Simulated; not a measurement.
# LaS: relaxing cell and atoms and elastic constants

The task, for LaS: 4 runs in a chain (relaxing cell and atoms and elastic constants).

Method: DFT PBEsol, scalar-relativistic, plane waves, PAW.

**What is known from experiment.**

Synchrotron X-ray diffraction on LaS powder at ambient pressure gives a cubic lattice constant of 5.852 Å [5]. A polycrystalline, partly amorphous film about 1 micron thick, grown on Si(100) by pulsed laser deposition at 100 °C, gives 5.863 ± 0.007 Å by X-ray diffraction, which its source calls close to the bulk value of 5.857 ± 0.002 Å [4]. The powder value is the better reference for the bulk crystal. Compiled densities are 5.61 g/cm³ (X-ray, from work of 1964) [7], 5.75 g/cm³ [6] and 5.86 g/cm³ (X-ray, from work of 1957) [8]. The powder lattice constant implies about 5.7 g/cm³, so the first is about 1% low and the last, about 3% high, is doubtful. The compiled linear thermal expansion coefficient is 11.6 × 10⁻⁶ /K at room temperature [3]. Under pressure, powder in a diamond anvil cell transforms from the NaCl type to the CsCl type at 27–28 GPa, as seen by synchrotron diffraction [5].

Raman scattering at 295 K, excited at 488 nm in a polycrystalline film on InP(100), shows a disorder-induced acoustic peak at about 86 cm⁻¹ and a shoulder at about 108 cm⁻¹ [4]. With the help of neutron-measured phonon dispersion, the peak is assigned primarily to transverse and longitudinal acoustic phonons at X and K, and the shoulder mainly to those at L [4]. Both therefore belong beside calculated zone-boundary acoustic frequencies, not zone-centre modes. Reference works give a standard formation enthalpy of −456.0 kJ/mol [1, 2], a standard entropy of 73.2 J/(mol K) [2] and a molar heat capacity of 59.0 J/(K mol) at 298.15 K [1]. The heat capacity is doubtful, as it lies well above the Dulong–Petit limit of roughly 50 J/(K mol) for two atoms per formula unit, and LaS has no 4f electrons to account for the excess. Rare-earth monosulfides can depart from 1:1 stoichiometry, and these compiled figures are not fine tests of a calculation.

Sources

[1] a printed reference work, on standard thermochemical properties of inorganic substances
[2] a printed reference work, on standard thermodynamic properties of inorganic substances
[3] a printed reference work, on thermal expansion coefficients of inorganic crystals
[4] "Rare-earth monosulfides as durable and efficient cold cathodes" (2011, arXiv:1107.2547)
[5] "Elastic constants and high-pressure structural transitions in lanthanum monochalcogenides from experiment and theory" (2007, arXiv:cond-mat/0701778)
[6] a printed reference work, on gas porosity and non-metallic inclusions in castings
[7] a printed reference work, on densities of silicides, phosphides and sulfides
[8] a printed reference work, on densities of refractory silicides, phosphides and sulfides

The runs below aren't set against these values.

## Step 1: The structure to begin with

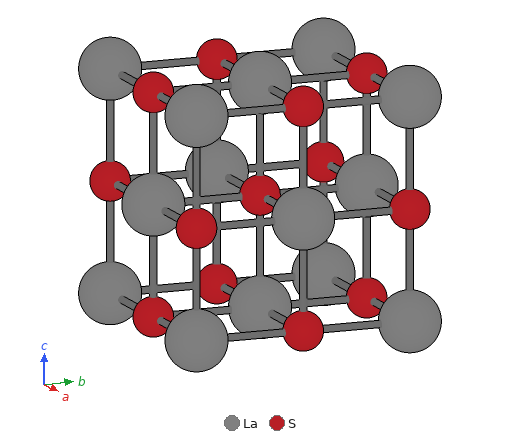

Start, viewed slightly off an axis; lanthanum grey, sulfur red. Atoms on the faces are drawn again on the opposite ones. The cell drawn here is the conventional one.

Structure file:

```cif
data_structure
_symmetry_space_group_name_H-M 'Fm-3m'
_symmetry_Int_Tables_number 225
_cell_length_a 5.4500
_cell_length_b 5.4500
_cell_length_c 5.4500
_cell_angle_alpha 90.000
_cell_angle_beta 90.000
_cell_angle_gamma 90.000
_cell_volume 161.88
loop_
_atom_site_label
_atom_site_type_symbol
_atom_site_symmetry_multiplicity
_atom_site_Wyckoff_symbol
_atom_site_fract_x
_atom_site_fract_y
_atom_site_fract_z
_atom_site_occupancy
La1 La 4 a 0.00000 0.00000 0.00000 1
S1 S 4 b 0.50000 0.00000 0.00000 1
```

## Step 2: Relaxing cell and atoms: LaS, no spin, 28 GPa

Contents of input.yaml:

```yaml
crystal:
  lattice:
    - [0.0, 2.725, 2.725]
    - [2.725, 0.0, 2.725]
    - [2.725, 2.725, 0.0]
  atoms:
    - { symbol: La, position: [0.0, 0.0, 0.0] }
    - { symbol: S, position: [0.5, 0.5, 0.5] }
scf:
  occupations: { method: fermi_dirac, width: 0.1 }
output:
  forces: true
  stress: true
  eigenvalues: true
  write_density: true
  write_potential: true
  elf: true
  volumetric_format: npy
hamiltonian:
  xc: pbesol
relax:
  f_tol: 0.005
  max_steps: 60
  cell: { stress_tol: 0.01, p_target: 28.0 }
kpoints:
  mp_grid: { grid: [16, 16, 16] }
```

Started as:

```console
$ dft run input.yaml --threads 4 --pin off --max-ram 10240MiB --backend cpu --events-out ev --progress --plain --runs-dir out
```

Standard output:

```text
Warning: RAYON_NUM_THREADS=4 ignored (pool sized by the plan → 4); use --threads N
Engine: dft, x86_64-unknown-linux-gnu
Pseudopotentials: kind: paw
Pseudopotential: La, paw, valence charge 11, recommended cutoff 420 eV (normal), La.paw
Pseudopotential: S, paw, valence charge 6, recommended cutoff 420 eV (normal), S.paw
Functional definition: PBEsol
  exchange = pbesol_x
  correlation = pbesol_c
Crystal: 2 atoms, lattice volume = 40.470 Å³
Basis set: ecut = 420 eV, 749 PW (Γ), exchange–correlation on 54×54×54 points (8 copies of the dense FFT grid, shifted against one another)
Bands: 13, of which v1, the nominal top of the filled ones, is band 9 counted from 1 (8 counted from 0)
Symmetry: 48 space group operations
Space group: Fm-3m (ITA 225), of the structure as read, at distance tolerance 3.4e-5 Å
k-points: 145 of 4096
Non-local potential: La, projectors of the file, l = 0: 3, l = 1: 2, l = 2: 2, l = 3: 3
Non-local potential: S, projectors of the file, l = 0: 2, l = 1: 2, l = 2: 2
PAW form: soft (Blöchl's): semilocal exchange-correlation on the pseudo side does not see the compensation charge
PAW frozen core: La, regenerated for the run's functional, and the local potential with it (the file was generated under x = pbe(κ = 0.804, μ = 0.2195149727645171), c = pbe(β = 0.06672455060314922))
PAW frozen core: S, regenerated for the run's functional, and the local potential with it (the file was generated under x = pbe(κ = 0.804, μ = 0.2195149727645171), c = pbe(β = 0.06672455060314922))
PAW one-centre angular grid: La, 590 points (default); XC on 64 Gauss nodes
PAW one-centre angular grid: S, 110 points (default); XC on 64 Gauss nodes
Initial density: superposition of atomic densities (neutral atoms: chi_scale 0, normalization atom), corrected by the library's trained network
Initial wavefunctions: pseudopotential atomic-orbital guess
Functional: x = pbesol(κ = 0.804, μ = 0.12345679012345678), c = pbesol(β = 0.046)
SCF iter   1: F=—  HF=-7050.096404 eV  |F-HF|=—  |Δ(HF+E_count)|=         —  Δρ=3.65e-3  dr2=7.06e-3  ethr=1.77e-3  ⟨swp⟩=4.9  Hψ=9777  notcnv=0
preconditioner: auto → Kerker (q_TF=auto, 2.361 Å⁻¹)  [metal: Δε(μ)=0.011 eV  Ē_g=12.117 eV  σ=0.100 eV  W_gap=0.03  n_scr=14 (ndim 8)  ℏωp=22.6 eV  f_vac=0.000  D(μ)=0.83/eV (n_scr^D=0)]
SCF iter   2: F=—  HF=-7050.093258 eV  |F-HF|=—  |Δ(HF+E_count)|=   3.15e-3  Δρ=1.70e-3  dr2=1.28e-3  ethr=4.15e-5  ⟨swp⟩=2.0  Hψ=4706  notcnv=0
SCF iter   3: F=—  HF=-7050.093121 eV  |F-HF|=—  |Δ(HF+E_count)|=   1.37e-4  Δρ=3.63e-4  dr2=3.38e-5  ethr=7.52e-6  ⟨swp⟩=2.0  Hψ=2542  notcnv=0
SCF iter   4: F=—  HF=-7050.093130 eV  |F-HF|=—  |Δ(HF+E_count)|=   8.71e-6  Δρ=7.72e-5  dr2=1.92e-6  ethr=1.99e-7  ⟨swp⟩=2.0  Hψ=3069  notcnv=0
iter 5 did not close the SCF: its close was put off for the readings that it lacked (scf_convergence_deferred on its scf_iter line)
SCF iter   5: F=-7050.093130 eV  HF=-7050.093130 eV  |F-HF|=1.09e-8  |Δ(HF+E_count)|=   3.36e-7  Δρ=1.58e-5  dr2=9.72e-8  ethr=1.13e-8  ⟨swp⟩=2.3  Hψ=2598  notcnv=0
SCF iter   6: F=-7050.093130 eV  HF=-7050.093130 eV  |F-HF|=2.60e-10  |Δ(HF+E_count)|=   1.74e-8  Δρ=3.25e-6  dr2=3.67e-9  ethr=5.72e-10  ⟨swp⟩=6.1  Hψ=10885  notcnv=0
SCF 1 converged in 6 iterations: F = -7050.093130 eV  dr2 = 3.67e-9
relax step   1: F+E_penalty+E_count = -7050.09313016 eV  Δ(F+E_penalty+E_count) = +0.000e0 eV  max|allowed force component| = 4.963e-30 eV/Å  Δτ_max = 0.0000 Å  P = +25.931 GPa  Ω = 40.470 Å³  (6 SCF iters, dr2 threshold 1.00e-7 eV, accepted)
Crystal: 2 atoms, lattice volume = 38.913 Å³
Initial density: handed on by an earlier stage of this run
Initial wavefunctions: those handed on with the density
iter 1 solved again at ethr=4.37e-6 eV; its pass at ethr=3.10e-3 eV (dr2=7.43e-4 eV) is discarded
SCF iter   1: F=—  HF=-7049.803226 eV  |F-HF|=—  |Δ(HF+E_count)|=         —  Δρ=1.31e-3  dr2=7.00e-4  ethr=4.37e-6  ⟨swp⟩=1.8  Hψ=16871  notcnv=0
preconditioner: auto → Kerker (q_TF=auto, 2.377 Å⁻¹)  [metal: Δε(μ)=0.011 eV  Ē_g=12.260 eV  σ=0.100 eV  W_gap=0.03  n_scr=14 (ndim 8)  ℏωp=23.1 eV  f_vac=0.000  D(μ)=0.78/eV (n_scr^D=0)]
SCF iter   2: F=—  HF=-7049.802976 eV  |F-HF|=—  |Δ(HF+E_count)|=   2.50e-4  Δρ=7.02e-4  dr2=1.91e-4  ethr=4.12e-6  ⟨swp⟩=2.3  Hψ=2688  notcnv=0
SCF iter   3: F=—  HF=-7049.802906 eV  |F-HF|=—  |Δ(HF+E_count)|=   7.03e-5  Δρ=1.37e-4  dr2=7.83e-6  ethr=1.13e-6  ⟨swp⟩=2.0  Hψ=2347  notcnv=0
SCF iter   4: F=—  HF=-7049.802905 eV  |F-HF|=—  |Δ(HF+E_count)|=   8.48e-8  Δρ=2.82e-5  dr2=3.96e-7  ethr=4.61e-8  ⟨swp⟩=1.8  Hψ=2537  notcnv=0
SCF iter   5: F=-7049.802905 eV  HF=-7049.802905 eV  |F-HF|=6.09e-11  |Δ(HF+E_count)|=   5.09e-8  Δρ=4.49e-6  dr2=7.62e-9  ethr=1.18e-9  ⟨swp⟩=9.2  Hψ=14305  notcnv=0
SCF 2 converged in 5 iterations: F = -7049.802905 eV  dr2 = 7.62e-9
relax step   2: F+E_penalty+E_count = -7049.80290544 eV  Δ(F+E_penalty+E_count) = +2.902e-1 eV  max|allowed force component| = 2.572e-30 eV/Å  Δτ_max = 0.0000 Å  P = +34.070 GPa  Ω = 38.913 Å³  energy of the carried Pulay correction = +7.650e-5 eV  (5 SCF iters, dr2 threshold 2.00e-7 eV, rejected (line search))
Crystal: 2 atoms, lattice volume = 40.062 Å³
iter 1 solved again at ethr=2.49e-6 eV; its pass at ethr=3.10e-3 eV (dr2=4.24e-4 eV) is discarded
SCF iter   1: F=—  HF=-7050.024880 eV  |F-HF|=—  |Δ(HF+E_count)|=         —  Δρ=9.90e-4  dr2=4.28e-4  ethr=2.49e-6  ⟨swp⟩=2.0  Hψ=17773  notcnv=0
preconditioner: auto → Kerker (q_TF=auto, 2.365 Å⁻¹)  [metal: Δε(μ)=0.011 eV  Ē_g=12.182 eV  σ=0.100 eV  W_gap=0.03  n_scr=14 (ndim 8)  ℏωp=22.7 eV  f_vac=0.000  D(μ)=0.81/eV (n_scr^D=0)]
SCF iter   2: F=—  HF=-7050.024734 eV  |F-HF|=—  |Δ(HF+E_count)|=   1.46e-4  Δρ=5.25e-4  dr2=1.13e-4  ethr=2.49e-6  ⟨swp⟩=2.3  Hψ=2445  notcnv=0
SCF iter   3: F=—  HF=-7050.024693 eV  |F-HF|=—  |Δ(HF+E_count)|=   4.09e-5  Δρ=1.07e-4  dr2=5.01e-6  ethr=6.67e-7  ⟨swp⟩=2.0  Hψ=2342  notcnv=0
SCF iter   4: F=—  HF=-7050.024700 eV  |F-HF|=—  |Δ(HF+E_count)|=   6.38e-6  Δρ=2.27e-5  dr2=2.70e-7  ethr=2.95e-8  ⟨swp⟩=1.4  Hψ=2259  notcnv=0
SCF iter   5: F=—  HF=-7050.024700 eV  |F-HF|=—  |Δ(HF+E_count)|=   5.01e-8  Δρ=3.03e-6  dr2=3.11e-9  ethr=1.59e-9  ⟨swp⟩=2.1  Hψ=3037  notcnv=0
SCF iter   6: F=—  HF=-7050.024700 eV  |F-HF|=—  |Δ(HF+E_count)|=   2.65e-9  Δρ=1.10e-6  dr2=3.87e-10  ethr=1.83e-11  ⟨swp⟩=2.0  Hψ=3138  notcnv=0
SCF iter   7: F=—  HF=-7050.024700 eV  |F-HF|=—  |Δ(HF+E_count)|=  1.12e-10  Δρ=2.29e-7  dr2=1.34e-11  ethr=2.28e-12  ⟨swp⟩=2.8  Hψ=3179  notcnv=0
SCF iter   8: F=-7050.024700 eV  HF=-7050.024700 eV  |F-HF|=5.46e-12  |Δ(HF+E_count)|=  9.09e-12  Δρ=1.32e-8  dr2=2.80e-14  ethr=1.00e-12  ⟨swp⟩=5.0  Hψ=7175  notcnv=0
SCF 3 converged in 8 iterations: F = -7050.024700 eV  dr2 = 2.80e-14
relax step   3: F+E_penalty+E_count = -7050.02469977 eV  Δ(F+E_penalty+E_count) = +6.843e-2 eV  max|allowed force component| = 1.890e-30 eV/Å  Δτ_max = 0.0000 Å  P = +27.921 GPa  Ω = 40.062 Å³  energy of the carried Pulay correction = +1.974e-5 eV  (8 SCF iters, accepted)
Crystal: 2 atoms, lattice volume = 40.047 Å³
iter 1 solved again at ethr=4.60e-10 eV; its pass at ethr=3.10e-3 eV (dr2=7.82e-8 eV) is discarded
SCF iter   1: F=—  HF=-7050.021974 eV  |F-HF|=—  |Δ(HF+E_count)|=         —  Δρ=1.28e-5  dr2=6.89e-8  ethr=4.60e-10  ⟨swp⟩=2.9  Hψ=16958  notcnv=0
preconditioner: auto → Kerker (q_TF=auto, 2.365 Å⁻¹)  [metal: Δε(μ)=0.012 eV  Ē_g=12.189 eV  σ=0.100 eV  W_gap=0.03  n_scr=14 (ndim 8)  ℏωp=22.7 eV  f_vac=0.000  D(μ)=0.81/eV (n_scr^D=0)]
SCF iter   2: F=—  HF=-7050.021980 eV  |F-HF|=—  |Δ(HF+E_count)|=   6.03e-6  Δρ=6.79e-6  dr2=1.83e-8  ethr=4.05e-10  ⟨swp⟩=2.2  Hψ=2366  notcnv=0
SCF iter   3: F=-7050.021980 eV  HF=-7050.021980 eV  |F-HF|=7.91e-11  |Δ(HF+E_count)|=   6.64e-9  Δρ=1.44e-6  dr2=9.33e-10  ethr=9.13e-11  ⟨swp⟩=7.0  Hψ=9322  notcnv=0
SCF 4 converged in 3 iterations: F = -7050.021980 eV  dr2 = 9.33e-10
relax step   4: F+E_penalty+E_count = -7050.02197965 eV  Δ(F+E_penalty+E_count) = +2.720e-3 eV  max|allowed force component| = 7.889e-31 eV/Å  Δτ_max = 0.0000 Å  P = +27.999 GPa  Ω = 40.047 Å³  energy of the carried Pulay correction = +2.049e-5 eV  (3 SCF iters, dr2 threshold 1.55e-8 eV, accepted)
Initial wavefunctions: pseudopotential atomic-orbital guess (no wavefunctions were taken with the density)
iter 1 solved again at ethr=1.22e-7 eV; its pass at ethr=3.10e-3 eV (dr2=2.08e-5 eV) is discarded
SCF iter   1: F=—  HF=-7050.021955 eV  |F-HF|=—  |Δ(HF+E_count)|=         —  Δρ=3.88e-6  dr2=1.42e-9  ethr=1.22e-7  ⟨swp⟩=3.0  Hψ=16326  notcnv=0
eigensolver tolerance schedule: the retry pair's looser diagonalisation over-reported the residual by 14637.42 of it (diagonalisation noise at 1.37 of the residual, at the tolerance the schedule requests for it); recorded, not acted on — ethr = c·dr2/N_el stays at c = 1.0e-1
SCF iter   2: F=—  HF=-7050.021961 eV  |F-HF|=—  |Δ(HF+E_count)|=   5.90e-6  Δρ=2.01e-6  dr2=6.47e-10  ethr=8.36e-12  ⟨swp⟩=3.0  Hψ=3502  notcnv=0
SCF iter   3: F=—  HF=-7050.021961 eV  |F-HF|=—  |Δ(HF+E_count)|=  4.37e-10  Δρ=5.07e-7  dr2=8.85e-11  ethr=3.81e-12  ⟨swp⟩=2.4  Hψ=3165  notcnv=0
SCF iter   4: F=—  HF=-7050.021961 eV  |F-HF|=—  |Δ(HF+E_count)|=  3.64e-12  Δρ=1.92e-7  dr2=8.05e-12  ethr=5.21e-13 (applied; sched 1.00e-12)  ⟨swp⟩=2.0  Hψ=2460  notcnv=0
SCF iter   5: F=-7050.021961 eV  HF=-7050.021961 eV  |F-HF|=0.00e0  |Δ(HF+E_count)|=  1.82e-12  Δρ=3.48e-8  dr2=2.47e-13  ethr=1.00e-12  ⟨swp⟩=3.2  Hψ=7943  notcnv=0
SCF 5 converged in 5 iterations: F = -7050.021961 eV  dr2 = 2.47e-13
relax step   5: F+E_penalty+E_count = -7050.02196087 eV  Δ(F+E_penalty+E_count) = +1.878e-5 eV  max|allowed force component| = 7.601e-31 eV/Å  Δτ_max = 0.0000 Å  P = +27.999 GPa  Ω = 40.047 Å³  stress off target by 8.72e-4 GPa  SCF on the basis re-selected at this cell (its energy is not comparable with the rows above)  (5 SCF iters)
basis re-selected at this cell: Δ(F+E_penalty+E_count) = +1.878e-5 eV, ΔP = -0.000 GPa vs the last step (what re-selecting the basis moved, of the pressure what is left beyond the Pulay correction that the steps carried, after the strain that the cell walked since its last selection, with what the two solves' SCF thresholds leave and, on support functions, any second-order correction that the steps lacked; it is no measure of the basis error at this ecutwfc). This SCF's stress stands 8.72e-4 GPa from its target on what of the cell is left free (relax.cell.stress_tol is 1.00e-2 GPa) and its largest allowed force component is 7.60e-31 eV/Å (relax.f_tol is 5.00e-3 eV/Å): within both
SCF converged after 5 iterations
Free energy (F): -7050.021961 eV
Harris-Foulkes:  -7050.021961 eV  (|F-HF|=0.00e0)
Internal energy: -7049.994936 eV  (E = F + TS)
E sigma→0 (E₀):  -7050.008448 eV
Entropy (-TS):   -0.027025 eV (-13.512 meV/atom)
Fermi energy:    14.598747 eV
--- Per-component energies (eV) ---
  E_band       = 34.336325
  E_kinetic    = 313.131940
  E_local      = -289.376037  (includes V_loc(G=0)·N_el)
  E_nonlocal   = 127.106382
  E_hartree    = 98.637423
  E_xc         = -240.649682
  E_vxc        = -242.756947  (∫ρ·V_xc dr)
  E_paw        = -5914.108584  (= ΣΔE_a)
  E_vpaw       = -71.043863  (= ΣTr[D̂ρ^β])
  E_aug_tail   = 0.000001  (compensation charges beyond the density's cutoff)
  E_ewald      = -1144.967838
  E_core_change = 0.231459  (= ΣΔE_core)
  E_smearing   = -0.027025  (= −TS)
  E_closure    = 0.000000  (closes the sum)
  Σ components = -7050.021961   (vs F -7050.021961, Δ=0.00e0)
--- Forces (eV/Å), atoms counted from 1 ---
  atom   1  La     0.00000000     0.00000000     0.00000000
  atom   2  S      0.00000000     0.00000000    -0.00000000
  max |Σ_I F_I| component: 1.64e-30 eV/Å
--- Stress (GPa, compression-positive) ---
       27.999128       0.000000      -0.000000
        0.000000      27.999128       0.000000
       -0.000000       0.000000      27.999128
  P = ⅓ Tr σ = 27.9991 GPa (279.991 kbar)
--- Band table (eV; the first three rows and the last of 145) ---
  k-point 0: bands = ["-17.6176", "-0.9742", "-0.9742", "-0.9742", "0.6197", "11.5379", "11.5379", "11.5379", "14.7523", "14.7523", "14.7523", "16.0352", "16.0352"]
  k-point 1: bands = ["-17.6092", "-1.2026", "-0.9783", "-0.9783", "0.8540", "11.3701", "11.4039", "11.4039", "14.7286", "14.8288", "14.8288", "16.1994", "16.1994"]
  k-point 2: bands = ["-17.5852", "-1.6712", "-0.9898", "-0.9898", "1.3404", "10.9369", "11.0701", "11.0701", "14.7091", "15.0466", "15.0466", "16.5927", "16.5927"]
  k-point 144: bands = ["-17.3208", "-2.2645", "-2.0587", "-2.0587", "1.8747", "9.6138", "11.5171", "11.5171", "15.2481", "15.2481", "17.3937", "17.3937", "17.4487"]
--- Relaxed structure (4 steps of the walk, 3 accepted, 1 SCFs on fresh bases) ---
  F+E_penalty+E_count = -7050.02196087 eV   max|allowed force component| = 7.601e-31 eV/Å   (the final SCF, on the basis selected at the relaxed cell)
  cell:  # Å, volume = 40.0466 Å³
    - [8.172499048329873e-34, 2.715472399981257, 2.715472399981257]
    - [2.715472399981257, 1.592303890936885e-36, 2.715472399981257]
    - [2.715472399981257, 2.715472399981257, 3.061203979138054e-34]
  atoms:
    - { symbol: La, position: [2.654782806843869e-48, -2.7384803928724444e-48, -2.6181651129563672e-48] }
    - { symbol: S, position: [0.5, 0.5, 0.5] }
```

It took 4 s on 4 threads of Intel Xeon 6975P-C (Granite Rapids), shared host; peak memory 0.5 GiB.

The steps of the relaxation:

```csv
step,E - E(step 1) (eV/cell),largest force component (eV/Å),pressure (GPa),volume (Å³)
1,0.0000,0.0000,25.93,40.47
2,0.2902,0.0000,34.07,38.91
3,0.0684,0.0000,27.92,40.06
4,0.0711,0.0000,28.00,40.05
5,0.0712,0.0000,28.00,40.05
```

Step 1 is the start. Step 5 repeats the geometry before it on a plane-wave basis chosen anew for that cell, so its energy need not be comparable with the rows above. Step 2 was tried and not accepted.

Lengths and angles in the start's conventional setting:

«Before» is this run's own start.

|  | before | after | change |
| --- | --- | --- | --- |
| a (Å) | 5.450 | 5.431 | -0.3 % |
| b (Å) | 5.450 | 5.431 | -0.3 % |
| c (Å) | 5.450 | 5.431 | -0.3 % |
| volume (Å³/atom) | 20.23 | 20.02 | -1.0 % |
| shortest distance (Å) | 2.725 | 2.715 | -0.3 % |
| space group (0.01 Å) | Fm-3m | Fm-3m | same |

Forces and stress were held to the start's 48 operations: a distortion of lower symmetry was not tested.

## Step 3: Elastic constants

It takes the final geometry of step 2.

Contents of input.yaml:

```yaml
crystal:
  lattice:
    - [0.0, 2.7154724, 2.7154724]
    - [2.7154724, 0.0, 2.7154724]
    - [2.7154724, 2.7154724, 0.0]
  atoms:
    - { symbol: La, position: [0.0, 0.0, 0.0] }
    - { symbol: S, position: [0.5, 0.5, 0.5] }
scf:
  occupations: { method: fermi_dirac, width: 0.1 }
output:
  eigenvalues: true
hamiltonian:
  xc: pbesol
elastic:
  mode: relaxed_ion
  amplitude: 0.005
kpoints:
  mp_grid: { grid: [16, 16, 16] }
```

Started as:

```console
$ dft run input.yaml --threads 4 --pin off --max-ram 10240MiB --backend cpu --events-out ev --progress --plain --runs-dir out
```

Standard output (excerpt; [...] marks lines left out):

```text
Warning: RAYON_NUM_THREADS=4 ignored (pool sized by the plan → 4); use --threads N
[...]
[... 4 set-up lines as earlier in the session ...]
[...]
Crystal: 2 atoms, lattice volume = 40.047 Å³
Basis set: ecut = 420 eV, 749 PW (Γ), exchange–correlation on 54×54×54 points (8 copies of the dense FFT grid, shifted against one another)
Bands: 13, of which v1, the nominal top of the filled ones, is band 9 counted from 1 (8 counted from 0)
[... 2 set-up lines as earlier in the session ...]
k-points: 145 of 4096
[...]
SCF iter   1: F=—  HF=-7050.025073 eV  |F-HF|=—  |Δ(HF+E_count)|=         —  Δρ=3.59e-3  dr2=6.62e-3  ethr=1.77e-3  ⟨swp⟩=4.9  Hψ=9824  notcnv=0
[...]
     5.000e-3     -25.5798       -7050.0554271       4   86381    817   relax 0 steps, max|allowed force component| 2.47e-31 eV/Å
     1.000e-2     -23.2813       -7050.0859469       7   95652    817   relax 0 steps, max|allowed force component| 1.18e-30 eV/Å
  strain η (Voigt 23):  stress-route row diagonal C_44 = 6.67 GPa, energy-path curvature d²(F+E_count+ΔE)/dδ²/Ω₀ = 20.67 GPa
    cells at ±δ against ±2δ: C44 6.66 and 6.65 GPa, apart by 0.25 % of the column's largest entry
         δ    σ_23 (GPa)             F (eV)   n_scf  n_hpsi   n_pw
    -1.000e-2      -0.0665       -7050.0217019       8  182289    801   relax 0 steps, max|allowed force component| 3.50e-30 eV/Å
    -5.000e-3      -0.0333       -7050.0218953       3  147993    805   relax 0 steps, max|allowed force component| 5.32e-30 eV/Å
     5.000e-3       0.0333       -7050.0218953       3  146203    805   relax 0 steps, max|allowed force component| 5.92e-31 eV/Å
     1.000e-2       0.0665       -7050.0217019       6  160928    801   relax 0 steps, max|allowed force component| 8.55e-30 eV/Å
```

It took 18 s on 4 threads of Intel Xeon 6975P-C (Granite Rapids), shared host; peak memory 0.69 GiB.

[end of part 1 of 2]
